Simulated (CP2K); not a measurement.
**CN (SMILES [C]#N): GFN1-xTB**

Aim: the vertical doublet–quartet gap of CN at GFN1-xTB, from 2 runs. 

Program for the calculation: CP2K 2026.2.

11 further runs of the same task are left out: 8 that didn't finish, 3 set aside as unsound or not needed.

**Experimental background.**

**Q: What is the bond length?**
A: Reference works give 1.1718 Å for the gas-phase molecule in its ²Σ ground state [1, 2]. This is the equilibrium separation, derived from molecular spectroscopy [1].

**Q: Where does the C–N stretch lie?**
A: The compiled harmonic wavenumber of gaseous ¹²C¹⁴N is 2068.705 cm⁻¹ [1], the value to set beside a harmonic calculation. Anharmonicity lowers the observed fundamental by roughly 26 cm⁻¹. A gas-phase fundamental of 2046.16 cm⁻¹, quoted from earlier work [4], lies only 22.5 cm⁻¹ below the harmonic value and so appears about 4 cm⁻¹ too high. In solid argon, infrared spectra place the band at 2044.4 cm⁻¹ [3, 4], and that of ¹³CN at 2002.2 cm⁻¹ [4]. These are fundamentals of the trapped radical, which the matrix may shift slightly from the gas.

**Q: What is known of electronic excitation, ionisation and electron attachment?**
A: Laser-induced fluorescence in acetonitrile or methane/nitrogen plasmas excites the B ²Σ⁺ ← X ²Σ⁺ transition at 387 nm [7]; this is a pump wavelength, not a measured absorption maximum. The compiled first ionisation energy is 14 eV [11], a rounded value. For the electron affinity, reference works give 3.82 eV [5] and 3.862 eV [6]; the second agrees with the accepted value, while the first is older and slightly low.

**Q: How strong is the bond, and what is the enthalpy of formation?**
A: The compiled dissociation energy D₀ is 755.6 kJ/mol [10], roughly 10 kJ/mol above the value now accepted. Compiled enthalpies of formation of the gas are 423 ± 4 kJ/mol [8] and, at 0 K, 456 ± 12 kJ/mol [9]. Both are old values, lying on either side of the roughly 440 kJ/mol now accepted, and the difference between them is far too large to come from temperature. None of these three energies is suited to a fine test.

Sources

[1] a printed reference work, on spectroscopic constants of diatomic molecules
[2] a printed reference work, on bond properties of heteronuclear diatomic molecules
[3] "Cyanides, Isocyanides, and Hydrides of Zn, Cd and Hg from Metal Atom and HCN Reactions: Matrix Infrared Spectra and Electronic Structure Calculations" (2021, doi:10.1002/cphc.202100011)
[4] "(Noble Gas) n ‐NC+ Molecular Ions in Noble Gas Matrices: Matrix Infrared Spectra and Electronic Structure Calculations" (2021, doi:10.1002/chem.202103142)
[5] a printed reference work, on molecular dipole moments, polarizabilities and electron affinities
[6] a printed reference work, on electron affinities and ionization of atoms and molecules
[7] a printed reference work, on laser-induced fluorescence detection of plasma species
[8] a printed reference work, on thermochemical and electrochemical data tables
[9] a printed reference work, on standard thermodynamic properties of substances
[10] a printed reference work, on spatial-energy parameters and molecular dissociation energies
[11] a printed reference work, on molecular orbital description of homonuclear diatomic molecules

The runs below aren't set against these values.

### Step 1. The molecule

CN has 2 atoms, charge 0, and is taken as a doublet. As SMILES, `[C]#N`. The coordinates come from a PBE0-D4/def2-TZVP relaxation.

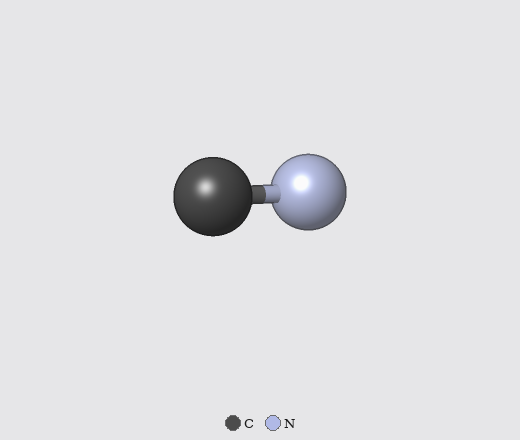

The structure, seen from a chosen angle (carbon dark grey, nitrogen light blue).

### Step 2. The energy at GFN1-xTB

The input, molecule.xyz:

```xyz
2

C      0.495600    -0.160400     0.255200
N     -0.495600     0.160400    -0.255200
```

The input, calc.inp:

```
&GLOBAL
    PROJECT calc
    RUN_TYPE ENERGY
    PRINT_LEVEL MEDIUM
&END

&FORCE_EVAL
    METHOD QS
    &DFT
        MULTIPLICITY 2
        UNRESTRICTED_KOHN_SHAM T
        ! Quickstep
        &QS
            METHOD XTB
            EPS_DEFAULT 1.0E-10
            &XTB
                GFN_TYPE 1
                CHECK_ATOMIC_CHARGES F
            &END
        &END
        &POISSON
            PERIODIC NONE
            POISSON_SOLVER ANALYTIC
        &END
        &SCF
            SCF_GUESS ATOMIC
            EPS_SCF 1.0E-06
            MAX_SCF 80
            &DIAGONALIZATION
                ALGORITHM STANDARD
            &END
            &MIXING
                METHOD BROYDEN_MIXING
                ALPHA 0.3
                NBUFFER 8
            &END
        &END
        &PRINT
            &MOMENTS
                PERIODIC F
                REFERENCE COM
                MAX_MOMENT 1
            &END
            &MO ON
                ENERGIES T
                OCCUPATION_NUMBERS T
                NDIGITS 6
                &EACH
                    QS_SCF 0
                &END
                ADD_LAST NUMERIC
            &END
            &HIRSHFELD OFF
            &END
        &END
    &END
    &SUBSYS
        &CELL
            ABC 17 16.3 16.5
            PERIODIC NONE
        &END
        &TOPOLOGY
            COORD_FILE_NAME molecule.xyz
            COORD_FILE_FORMAT XYZ
            &CENTER_COORDINATES
            &END
        &END
    &END
&END
```

Started as:

```sh
OMP_NUM_THREADS=1 cp2k.psmp calc.inp > calc.out
```

Log:

```text
CP2K| version string:                                       CP2K version 2026.2
[...]
 GLOBAL| Method name                                                        CP2K
[...]
 GLOBAL| Run type                                                         ENERGY
[...]
                             - Atoms:                                          2
[...]
                             - Spherical basis functions:                      8
[...]
 Number of electrons:                                                          5
[...]
     1 NoMix/Diag. 0.30E+00    0.0     0.55982047        -5.0251943050 -5.03E+00
[...]
    11 Broy./Diag. 0.30E+00    0.0     0.00000019        -5.1393612142 -1.33E-06
  *** SCF run converged in    11 steps ***
[...]
 TB_DIPOLE| Moment [Debye]          0.89718722      -0.29037294       0.46198987
 TB_DIPOLE| Derivative [a.u.]       0.00000000       0.00000000       0.00000000
[...]
 ENERGY| Total FORCE_EVAL ( QS ) energy [hartree]             -5.139361214153518
[...]
```

Wall time 0.32 s (1 thread of Arm Neoverse V1, shared host).

### Step 3. The quartet

molecule.xyz is that of step 2.

The input, gas.inp:

```
&force_eval
    method QUICKSTEP
    &dft
        charge 0
        multiplicity 4
        uks T
        &qs
            method XTB
            eps_default 1.0E-10
            &xtb
                gfn_type 1
                check_atomic_charges F
            &end xtb
        &end qs
        &poisson
            periodic NONE
            poisson_solver ANALYTIC
        &end poisson
        ! SCF settings
        &scf
            scf_guess ATOMIC
            eps_scf 1.0E-06
            max_scf 40
            &ot ON
                minimizer CG
                preconditioner FULL_SINGLE_INVERSE
            &end ot
            &outer_scf
                eps_scf 1.0E-06
                max_scf 10
            &end outer_scf
        &end scf
        ! extra output
        &print
            &moments
                periodic F
                reference COM
                max_moment 1
            &end moments
            &mo_cubes
                nlumo 3
                nhomo -1
                write_cube F
            &end mo_cubes
            &hirshfeld OFF
            &end hirshfeld
        &end print
    &end dft
    ! atoms, cell and kinds
    &subsys
        &cell
            abc [angstrom] 17 16.3 16.5
            periodic NONE
        &end cell
        &topology
            coord_file_name molecule.xyz
            coord_file_format XYZ
            &center_coordinates
            &end center_coordinates
        &end topology
    &end subsys
&end force_eval

&global
    project gas
    run_type ENERGY
    print_level MEDIUM
&end global
```

Started as:

```sh
OMP_NUM_THREADS=1 cp2k.psmp -i gas.inp > gas.out 2>&1
```

Log:

```text
CP2K| version string:                                       CP2K version 2026.2
[...]
 GLOBAL| Method name                                                        CP2K
[...]
 GLOBAL| Run type                                                         ENERGY
[...]
                             - Atoms:                                          2
[...]
                             - Spherical basis functions:                      8
[...]
 Number of electrons:                                                          6
[...]
     1 OT CG       0.80E-01    0.0     0.09532213        -4.8407846401 -4.84E+00
[...]
    11 OT CG       0.20E+00    0.0     0.00000044        -4.8714074190 -2.55E-11
  *** SCF run converged in    11 steps ***
[...]
 TB_DIPOLE| Moment [Debye]          0.69001862      -0.22332322       0.35531225
 TB_DIPOLE| Derivative [a.u.]       0.00000000       0.00000000       0.00000000
[...]
 ENERGY| Total FORCE_EVAL ( QS ) energy [hartree]             -4.871407418997330
[...]
```

Wall time 0.52 s (1 thread of Arm Neoverse V1, shared host).

### Step 4. Outcome

At GFN1-xTB:

| quantity | value |
| --- | --- |
| doublet: total energy | -5.13936 Eh |
| doublet: dipole moment (from atomic charges alone) | 1.05 D |
| doublet: HOMO energy (highest over α and β) | -12.09 eV |
| doublet: dispersion energy | -0.52 kJ/mol |
| quartet: total energy | -4.87141 Eh |
| quartet: dipole moment (from atomic charges alone) | 0.81 D |
| quartet: HOMO energy (highest over α and β) | -6.97 eV |
| quartet: dispersion energy | -0.52 kJ/mol |
| vertical energy of the quartet above the doublet | 7.291 eV |

The method runs without spin polarisation, so open shells lack the exchange term that lowers high spin: such gaps come out too high and can have the wrong sign. At this shape the quartet lies 7.29 eV (704 kJ/mol) above the doublet. The dipole (doublet) comes from point charges on the atoms alone, without atomic dipoles, so it is partial. The dipole (quartet) comes from point charges on the atoms alone, without atomic dipoles, so it is partial.
